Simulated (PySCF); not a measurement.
# GeCl₄: a look at the electrons

For GeCl₄, the scripts below see where an electron leaves and enters, compute its lowest excited states, localise its valence orbitals, analyse its density (charges, bond critical points, surface potential) and pull one bond apart with RHF, UHF and CASSCF.

Computed with PySCF 2.14.0. Level: levels as typed in each script, gas phase, geometry from GFN2-xTB.

**Experimental background.**

The values below are taken from reference works. For the tetrahedral ($T_d$) molecule in the gas, electron diffraction gives a Ge–Cl bond length of $2.113$ Å [4], and a second compilation of gas-phase structures lists $2.112$ Å [3]; the two entries need not be independent. Vibrational averaging makes such a distance longer than the equilibrium bond length of a static calculation, by a few thousandths of an ångström, which is more than the difference between the entries. The vibrational frequencies of the gas are $396.9$ cm$^{-1}$ for the symmetric stretch $\nu_1$ ($A_1$), $125.0$ cm$^{-1}$ for the bend $\nu_2$ ($E$), $459.1$ cm$^{-1}$ for the antisymmetric stretch $\nu_3$ ($F_2$) and $171.0$ cm$^{-1}$ for the bend $\nu_4$ ($F_2$) [5]. Anharmonicity places the observed stretches a few cm$^{-1}$ below their harmonic values, and each $^{37}$Cl atom in place of $^{35}$Cl lowers $\nu_1$ by roughly 3 cm$^{-1}$, so the decimals are not a fine test of a harmonic calculation for a single isotopologue.

Photoelectron spectroscopy of the gas gives vertical ionisation energies of $12.17 \pm 0.01$ eV for the $1t_1$ orbital, $12.64 \pm 0.02$ eV for $3t_2$, $14.88 \pm 0.01$ eV for $2t_2$ and $18.38 \pm 0.02$ eV for $2a_1$ [1]. These are to be compared with energies of the ion at the geometry of the neutral molecule, not with those of the relaxed ion. The average electric dipole polarizability of the ground state is $15.1 \times 10^{-24}$ cm$^3$ [2]. The standard enthalpy of formation of the gas from the elements is $-118.5$ kcal/mol [6]. The $^{73}$Ge NMR shift is $30.9$ ppm relative to Me$_4$Ge [7], but it is a value for the liquid or a solution, not for the gas, so it includes a medium effect that a calculation on the free molecule leaves out; such a calculation also needs the shielding of that reference compound at the same level of theory.

Sources

[1] a printed reference work, on photoelectron ionization energies of small inorganic molecules
[2] a printed reference work, on average electric dipole polarizabilities of molecules
[3] a printed reference work, on bond lengths and angles of gas-phase molecules
[4] a printed reference work, on gas-phase molecular structures, bond lengths and angles
[5] a printed reference work, on vibrational frequencies of tetrahedral halogeno compounds
[6] a printed reference work, on standard formation enthalpies of inorganic substances
[7] a printed reference work, on NMR chemical shifts of germanium, tin and lead

This is context; the session makes no direct comparison.

## Step 1: Starting geometry

SMILES `Cl[Ge](Cl)(Cl)Cl`, 5 atoms, charge 0, spin multiplicity 1.

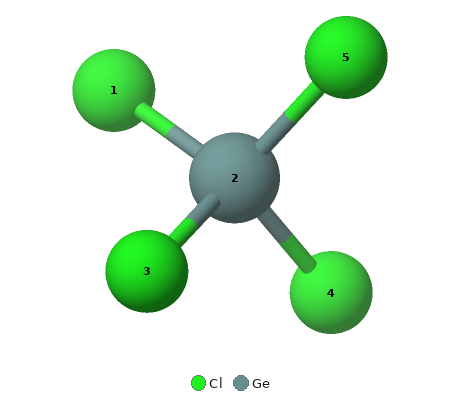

The geometry (chlorine green, germanium teal); atoms are numbered from 1 in the order of the file.

Geometry (Å):

```xyz
5
charge 0, multiplicity 1
Cl    1.2283    0.6746    1.6004
Ge   -0.0002    0.0003    0.0003
Cl    1.2287   -0.6743   -1.6006
Cl   -1.2280   -1.6012    0.6741
Cl   -1.2286    1.6004   -0.6746
```

## Step 2: Removing and adding an electron (B3LYP/def2-svp)

Input file input.py:

```python
import numpy as np
from pyscf import gto, scf, dft
from pyscf.scf import atom_ks, atom_hf
from scipy.linalg import block_diag

def solve(mol, dm0=None, hcore=None):
    mf = (dft.UKS if mol.spin else dft.RKS)(mol, xc='b3lyp')
    mf.grids.level = 3
    mf = mf.density_fit(auxbasis='def2-universal-jkfit')
    mf.conv_tol, mf.max_cycle = 1e-8, 80
    if hcore is not None:
        mf.get_hcore = lambda *args: hcore
    mf.kernel(dm0)
    if not mf.converged:
        mf = mf.newton().run(mf.mo_coeff, mf.mo_occ, max_cycle=30)
    assert mf.converged, 'SCF not converged'
    return mf

mol = gto.M(atom='''
Cl     1.22826     0.67457     1.60045
Ge    -0.00022     0.00027     0.00032
Cl     1.22873    -0.67433    -1.60059
Cl    -1.22801    -1.60119     0.67410
Cl    -1.22857     1.60045    -0.67456
''', basis='def2-svp', charge=0, spin=0, verbose=4)
mf = solve(mol)
out = dict(e0=mf.e_tot, dm0=mf.make_rdm1(), c=mf.mo_coeff, occ=mf.mo_occ, eps=mf.mo_energy)
for name, dq, spin in [('cation', 1, 1), ('anion', -1, 1)]:
    ion = mol.copy().set(charge=mol.charge + dq, spin=spin).build()
    mi = solve(ion)
    if spin and dq > 0 and mol.nao < 130:
        c, _, stable, _ = mi.stability(return_status=True)
        if not stable:
            mi = solve(ion, mi.make_rdm1(c, mi.mo_occ))
    print(name, 'vertical energy change / eV', (mi.e_tot - mf.e_tot) * 27.211386)
    out.update({'e_' + name: mi.e_tot, 'dm_' + name: mi.make_rdm1(), 's2_' + name: mi.spin_square()[0], 'eps_' + name: mi.mo_energy, 'occ_' + name: mi.mo_occ})
# spherically averaged free atoms, for the promolecule
atm = atom_ks.get_atm_nrks(mol, xc='b3lyp')
pro = block_diag(*[(atm[a[0]][2] * atm[a[0]][3]) @ atm[a[0]][2].T for a in mol._atom])
np.savez('result.npz', pro=pro, **out)
```

Started as:

```
OMP_NUM_THREADS=1 python input.py
```

The program printed:

```text
[ENV] PYSCF_TMPDIR <dir>
[ENV] PYSCF_MAX_MEMORY 1650
[INPUT] verbose = 4
[INPUT] num. atoms = 5
[INPUT] num. electrons = 100
[INPUT] charge = 0
[INPUT] spin (= nelec alpha-beta = 2S) = 0
[INPUT] symmetry False subgroup None
[INPUT] Mole.unit = angstrom
[INPUT] Symbol           X                Y                Z      unit          X                Y                Z       unit  Magmom
[INPUT]  1 Cl     1.228260000000   0.674570000000   1.600450000000 AA    2.321075009758   1.274752551848   3.024412176060 Bohr   0.0
[INPUT]  2 Ge    -0.000220000000   0.000270000000   0.000320000000 AA   -0.000415739747   0.000510226054   0.000604712360 Bohr   0.0
[INPUT]  3 Cl     1.228730000000  -0.674330000000  -1.600590000000 AA    2.321963181037  -1.274299017578  -3.024676737718 Bohr   0.0
[INPUT]  4 Cl    -1.228010000000  -1.601190000000   0.674100000000 AA   -2.320602578227  -3.025810573392   1.273864380569 Bohr   0.0
[INPUT]  5 Cl    -1.228570000000   1.600450000000  -0.674560000000 AA   -2.321660824857   3.024412176060  -1.274733654587 Bohr   0.0

nuclear repulsion = 805.389842354805
number of shells = 44
number of NR pGTOs = 218
number of NR cGTOs = 104
basis = def2-svp
ecp = {}

******** <class 'pyscf.df.df_jk.DFRKS'> ********
method = DFRKS
initial guess = minao
damping factor = 0
level_shift factor = 0
DIIS = <class 'pyscf.scf.diis.CDIIS'>
diis_start_cycle = 1
diis_space = 8
diis_damp = 0
SCF conv_tol = 1e-08
SCF conv_tol_grad = None
SCF max_cycles = 80
direct_scf = False
XC library pyscf.dft.libxc version 7.0.0
    S. Lehtola, C. Steigemann, M. J.T. Oliveira, and M. A.L. Marques.,  SoftwareX 7, 1–5 (2018)
XC functionals = b3lyp
    P. J. Stephens, F. J. Devlin, C. F. Chabalowski, and M. J. Frisch.,  J. Phys. Chem. 98, 11623 (1994)
radial grids:
    Treutler-Ahlrichs [JCP 102, 346 (1995); DOI:10.1063/1.469408] (M4) radial grids

becke partition: Becke, JCP 88, 2547 (1988); DOI:10.1063/1.454033
pruning grids: <function nwchem_prune at 0x76899153b600>
grids dens level: 3
symmetrized grids: False
atomic radii adjust function: <function treutler_atomic_radii_adjust at 0x76899153bba0>
small_rho_cutoff = 0
Set gradient conv threshold to 0.0001
Initial guess from minao.
tot grids = 96160
******** <class 'pyscf.df.df.DF'> ********
auxbasis = def2-universal-jkfit
init E= -3917.03965047921
[... the frontier-level lines of each cycle are left out ...]
cycle= 1 E= -3917.11273596133  delta_E= -0.0731  |g|= 0.727  |ddm|= 2.65
cycle= 2 E= -3916.93127894562  delta_E= 0.181  |g|= 1.18  |ddm|= 2.03
cycle= 3 E= -3917.22608424445  delta_E= -0.295  |g|= 0.0516  |ddm|= 1.28
cycle= 4 E= -3917.22661628995  delta_E= -0.000532  |g|= 0.0199  |ddm|= 0.0681
cycle= 5 E= -3917.2267288263  delta_E= -0.000113  |g|= 0.003  |ddm|= 0.0251
cycle= 6 E= -3917.22673095074  delta_E= -2.12e-06  |g|= 0.00028  |ddm|= 0.00341
cycle= 7 E= -3917.2267309652  delta_E= -1.45e-08  |g|= 1.8e-05  |ddm|= 0.00034
cycle= 8 E= -3917.22673096528  delta_E= -7.28e-11  |g|= 3.72e-06  |ddm|= 3.19e-05
Extra cycle  E= -3917.22673096528  delta_E= -5.46e-12  |g|= 4.97e-06  |ddm|= 1.24e-05
converged SCF energy = -3917.22673096528

******** <class 'pyscf.df.df_jk.DFUKS'> ********
method = DFUKS
initial guess = minao
damping factor = 0
level_shift factor = 0
DIIS = <class 'pyscf.scf.diis.CDIIS'>
diis_start_cycle = 1
diis_space = 8
diis_damp = 0
SCF conv_tol = 1e-08
SCF conv_tol_grad = None
SCF max_cycles = 80
direct_scf = False
number electrons alpha = 50  beta = 49
XC library pyscf.dft.libxc version 7.0.0
    S. Lehtola, C. Steigemann, M. J.T. Oliveira, and M. A.L. Marques.,  SoftwareX 7, 1–5 (2018)
XC functionals = b3lyp
    P. J. Stephens, F. J. Devlin, C. F. Chabalowski, and M. J. Frisch.,  J. Phys. Chem. 98, 11623 (1994)
radial grids:
    Treutler-Ahlrichs [JCP 102, 346 (1995); DOI:10.1063/1.469408] (M4) radial grids

becke partition: Becke, JCP 88, 2547 (1988); DOI:10.1063/1.454033
pruning grids: <function nwchem_prune at 0x76899153b600>
grids dens level: 3
symmetrized grids: False
atomic radii adjust function: <function treutler_atomic_radii_adjust at 0x76899153bba0>
small_rho_cutoff = 0
Set gradient conv threshold to 0.0001
tot grids = 96160
******** <class 'pyscf.df.df.DF'> ********
auxbasis = def2-universal-jkfit
init E= -3917.03965047921



cycle= 1 E= -3916.68828732055  delta_E= 0.351  |g|= 0.509  |ddm|= 1.96
cycle= 2 E= -3916.36427551574  delta_E= 0.324  |g|= 0.942  |ddm|= 1.74
cycle= 3 E= -3916.77302899223  delta_E= -0.409  |g|= 0.23  |ddm|= 1.35
cycle= 4 E= -3916.8089810357  delta_E= -0.036  |g|= 0.0418  |ddm|= 0.476
cycle= 5 E= -3916.80935679918  delta_E= -0.000376  |g|= 0.0331  |ddm|= 0.0915
cycle= 6 E= -3916.81008138405  delta_E= -0.000725  |g|= 0.0152  |ddm|= 0.0748
cycle= 7 E= -3916.81027624179  delta_E= -0.000195  |g|= 0.00606  |ddm|= 0.0291
cycle= 8 E= -3916.81036245705  delta_E= -8.62e-05  |g|= 0.00363  |ddm|= 0.0276
cycle= 9 E= -3916.81041783834  delta_E= -5.54e-05  |g|= 0.00428  |ddm|= 0.0267
cycle= 10 E= -3916.81048211415  delta_E= -6.43e-05  |g|= 0.00339  |ddm|= 0.0286
...
cycle= 26 E= -3916.81081015689  delta_E= -4.87e-08  |g|= 2.37e-05  |ddm|= 0.00213
cycle= 27 E= -3916.81081016521  delta_E= -8.32e-09  |g|= 2.39e-05  |ddm|= 0.000991
Extra cycle  E= -3916.81081016422  delta_E= 9.96e-10  |g|= 5.91e-05  |ddm|= 0.000172
converged SCF energy = -3916.81081016422  <S^2> = 0.75297821  2S+1 = 2.002976
uhf_internal: lowest eigs of H = [0.0084433  0.00852226 0.03817519]
<class 'pyscf.df.df_jk.DFUKS'> wavefunction is stable in the internal stability analysis
cation vertical energy change / eV 11.317781463261491

******** <class 'pyscf.df.df_jk.DFUKS'> ********
method = DFUKS
initial guess = minao
damping factor = 0
level_shift factor = 0
DIIS = <class 'pyscf.scf.diis.CDIIS'>
diis_start_cycle = 1
diis_space = 8
diis_damp = 0
SCF conv_tol = 1e-08
SCF conv_tol_grad = None
SCF max_cycles = 80
direct_scf = False
number electrons alpha = 51  beta = 50
XC library pyscf.dft.libxc version 7.0.0
    S. Lehtola, C. Steigemann, M. J.T. Oliveira, and M. A.L. Marques.,  SoftwareX 7, 1–5 (2018)
XC functionals = b3lyp
    P. J. Stephens, F. J. Devlin, C. F. Chabalowski, and M. J. Frisch.,  J. Phys. Chem. 98, 11623 (1994)
radial grids:
    Treutler-Ahlrichs [JCP 102, 346 (1995); DOI:10.1063/1.469408] (M4) radial grids

becke partition: Becke, JCP 88, 2547 (1988); DOI:10.1063/1.454033
pruning grids: <function nwchem_prune at 0x76899153b600>
grids dens level: 3
symmetrized grids: False
atomic radii adjust function: <function treutler_atomic_radii_adjust at 0x76899153bba0>
small_rho_cutoff = 0
Set gradient conv threshold to 0.0001
tot grids = 96160
******** <class 'pyscf.df.df.DF'> ********
auxbasis = def2-universal-jkfit
init E= -3917.03965047921


cycle= 1 E= -3917.15251135443  delta_E= -0.113  |g|= 0.44  |ddm|= 2.37
cycle= 2 E= -3917.11661097468  delta_E= 0.0359  |g|= 0.549  |ddm|= 1.23
cycle= 3 E= -3917.23000646239  delta_E= -0.113  |g|= 0.0641  |ddm|= 0.676
cycle= 4 E= -3917.23197710944  delta_E= -0.00197  |g|= 0.00594  |ddm|= 0.0899
cycle= 5 E= -3917.23199506495  delta_E= -1.8e-05  |g|= 0.00115  |ddm|= 0.00745
cycle= 6 E= -3917.23199549718  delta_E= -4.32e-07  |g|= 0.000499  |ddm|= 0.00142
cycle= 7 E= -3917.23199563303  delta_E= -1.36e-07  |g|= 8.42e-05  |ddm|= 0.000671
cycle= 8 E= -3917.23199563912  delta_E= -6.09e-09  |g|= 1.01e-05  |ddm|= 0.000195
Extra cycle  E= -3917.23199563918  delta_E= -5.55e-11  |g|= 1.02e-05  |ddm|= 6.11e-05
converged SCF energy = -3917.23199563918  <S^2> = 0.75122247  2S+1 = 2.0012221
anion vertical energy change / eV -0.1432590735456858
Spherically averaged atomic KS for {'Cl', 'Ge'}

******** <class 'pyscf.scf.atom_ks.AtomSphAverageRKS'> ********
method = AtomSphAverageRKS
initial guess = vsap
damping factor = 0
level_shift factor = 0
diis_start_cycle = 1
diis_space = 12
SCF conv_tol = 1e-09
SCF conv_tol_grad = None
SCF max_cycles = 50
direct_scf = True
direct_scf_tol = 1e-13
XC library pyscf.dft.libxc version 7.0.0
    S. Lehtola, C. Steigemann, M. J.T. Oliveira, and M. A.L. Marques.,  SoftwareX 7, 1–5 (2018)
XC functionals = b3lyp
    P. J. Stephens, F. J. Devlin, C. F. Chabalowski, and M. J. Frisch.,  J. Phys. Chem. 98, 11623 (1994)
radial grids:
    Treutler-Ahlrichs [JCP 102, 346 (1995); DOI:10.1063/1.469408] (M4) radial grids

becke partition: Becke, JCP 88, 2547 (1988); DOI:10.1063/1.454033
pruning grids: <function nwchem_prune at 0x76899153b600>
grids dens level: 3
symmetrized grids: False
atomic radii adjust function: <function treutler_atomic_radii_adjust at 0x76899153bba0>
User specified grid scheme (100, 434)
small_rho_cutoff = 0
Set gradient conv threshold to 3.16228e-05
tot grids = 23744
init E= 345.431247856999
cycle= 1 E= 345.430041128156  delta_E= -0.00121  |g|=    0  |ddm|= 0.0733
cycle= 2 E= 345.430020836271  delta_E= -2.03e-05  |g|=    0  |ddm|= 0.0212
cycle= 3 E= 345.430014764417  delta_E= -6.07e-06  |g|=    0  |ddm|= 0.012
cycle= 4 E= 345.430013158139  delta_E= -1.61e-06  |g|=    0  |ddm|= 0.006
cycle= 5 E= 345.430012798526  delta_E= -3.6e-07  |g|=    0  |ddm|= 0.003
cycle= 6 E= 345.430012687631  delta_E= -1.11e-07  |g|=    0  |ddm|= 0.0015
cycle= 7 E= 345.430012669296  delta_E= -1.83e-08  |g|=    0  |ddm|= 0.000736
cycle= 8 E= 345.430012660026  delta_E= -9.27e-09  |g|=    0  |ddm|= 0.000232
cycle= 9 E= 345.430012659896  delta_E= -1.3e-10  |g|=    0  |ddm|= 6.2e-05
Extra cycle  E= 345.430012659851  delta_E= -4.45e-11  |g|=    0  |ddm|= 3.62e-05
Atomic HF for atom  Cl  converged. SCF energy = 345.430012659851

******** <class 'pyscf.scf.atom_ks.AtomSphAverageRKS'> ********
method = AtomSphAverageRKS
initial guess = vsap
damping factor = 0
level_shift factor = 0
diis_start_cycle = 1
diis_space = 12
SCF conv_tol = 1e-09
SCF conv_tol_grad = None
SCF max_cycles = 50
direct_scf = True
direct_scf_tol = 1e-13
XC library pyscf.dft.libxc version 7.0.0
    S. Lehtola, C. Steigemann, M. J.T. Oliveira, and M. A.L. Marques.,  SoftwareX 7, 1–5 (2018)
XC functionals = b3lyp
    P. J. Stephens, F. J. Devlin, C. F. Chabalowski, and M. J. Frisch.,  J. Phys. Chem. 98, 11623 (1994)
radial grids:
    Treutler-Ahlrichs [JCP 102, 346 (1995); DOI:10.1063/1.469408] (M4) radial grids

becke partition: Becke, JCP 88, 2547 (1988); DOI:10.1063/1.454033
pruning grids: <function nwchem_prune at 0x76899153b600>
grids dens level: 3
symmetrized grids: False
atomic radii adjust function: <function treutler_atomic_radii_adjust at 0x76899153bba0>
User specified grid scheme (100, 434)
small_rho_cutoff = 0
Set gradient conv threshold to 3.16228e-05
tot grids = 22928
init E= -1271.2291266085
cycle= 1 E= -1271.2292970298  delta_E= -0.00017  |g|=    0  |ddm|= 0.354
cycle= 2 E= -1271.2236143114  delta_E= 0.00568  |g|=    0  |ddm|= 0.497
cycle= 3 E= -1271.2543659556  delta_E= -0.0308  |g|=    0  |ddm|= 0.263
cycle= 4 E= -1271.25436147825  delta_E= 4.48e-06  |g|=    0  |ddm|= 0.017
cycle= 5 E= -1271.25441680343  delta_E= -5.53e-05  |g|=    0  |ddm|= 0.0111
cycle= 6 E= -1271.25441684066  delta_E= -3.72e-08  |g|=    0  |ddm|= 0.000911
cycle= 7 E= -1271.25441684388  delta_E= -3.23e-09  |g|=    0  |ddm|= 0.000217
cycle= 8 E= -1271.25441684752  delta_E= -3.64e-09  |g|=    0  |ddm|= 6.25e-05
cycle= 9 E= -1271.25441684757  delta_E= -4.96e-11  |g|=    0  |ddm|= 3.72e-05
Extra cycle  E= -1271.25441684757  delta_E= -3.18e-12  |g|=    0  |ddm|= 1.07e-05
Atomic HF for atom  Ge  converged. SCF energy = -1271.25441684757
```

It took 1.8 min on 1 thread of Intel Xeon Platinum 8488C (Sapphire Rapids), shared host; peak memory 0.57 GiB.

The free atoms at the end serve only for the promolecule density; their printed energies are not used.

## Step 3: Post-processing

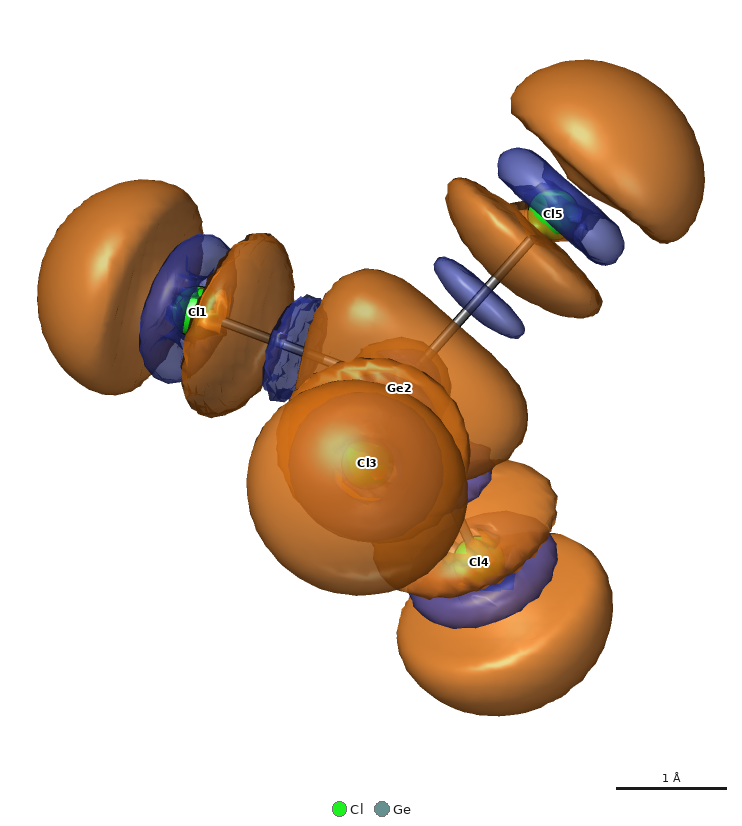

Fukui function f⁺ = ρ(N+1) − ρ(N) at fixed geometry, surfaces at ±0.015 e/Å³ (orange positive, blue negative).

Which atoms respond most to the addition of an electron?

f⁺ (Hirshfeld-condensed), largest first: Cl1, Cl3, Cl4 and Cl5 (0.20 each) and Ge2 (0.18); the vertical electron affinity is 0.14 eV (rough: the basis has no diffuse functions). Orbital relaxation makes it negative in places (0.12 e in all).

| atom | f⁺ | charge |
| --- | --- | --- |
| Cl1 | +0.20 | −0.10 |
| Ge2 | +0.18 | +0.38 |
| Cl3 | +0.20 | −0.10 |
| Cl4 | +0.20 | −0.10 |
| Cl5 | +0.20 | −0.10 |

[end of part 1 of 4]
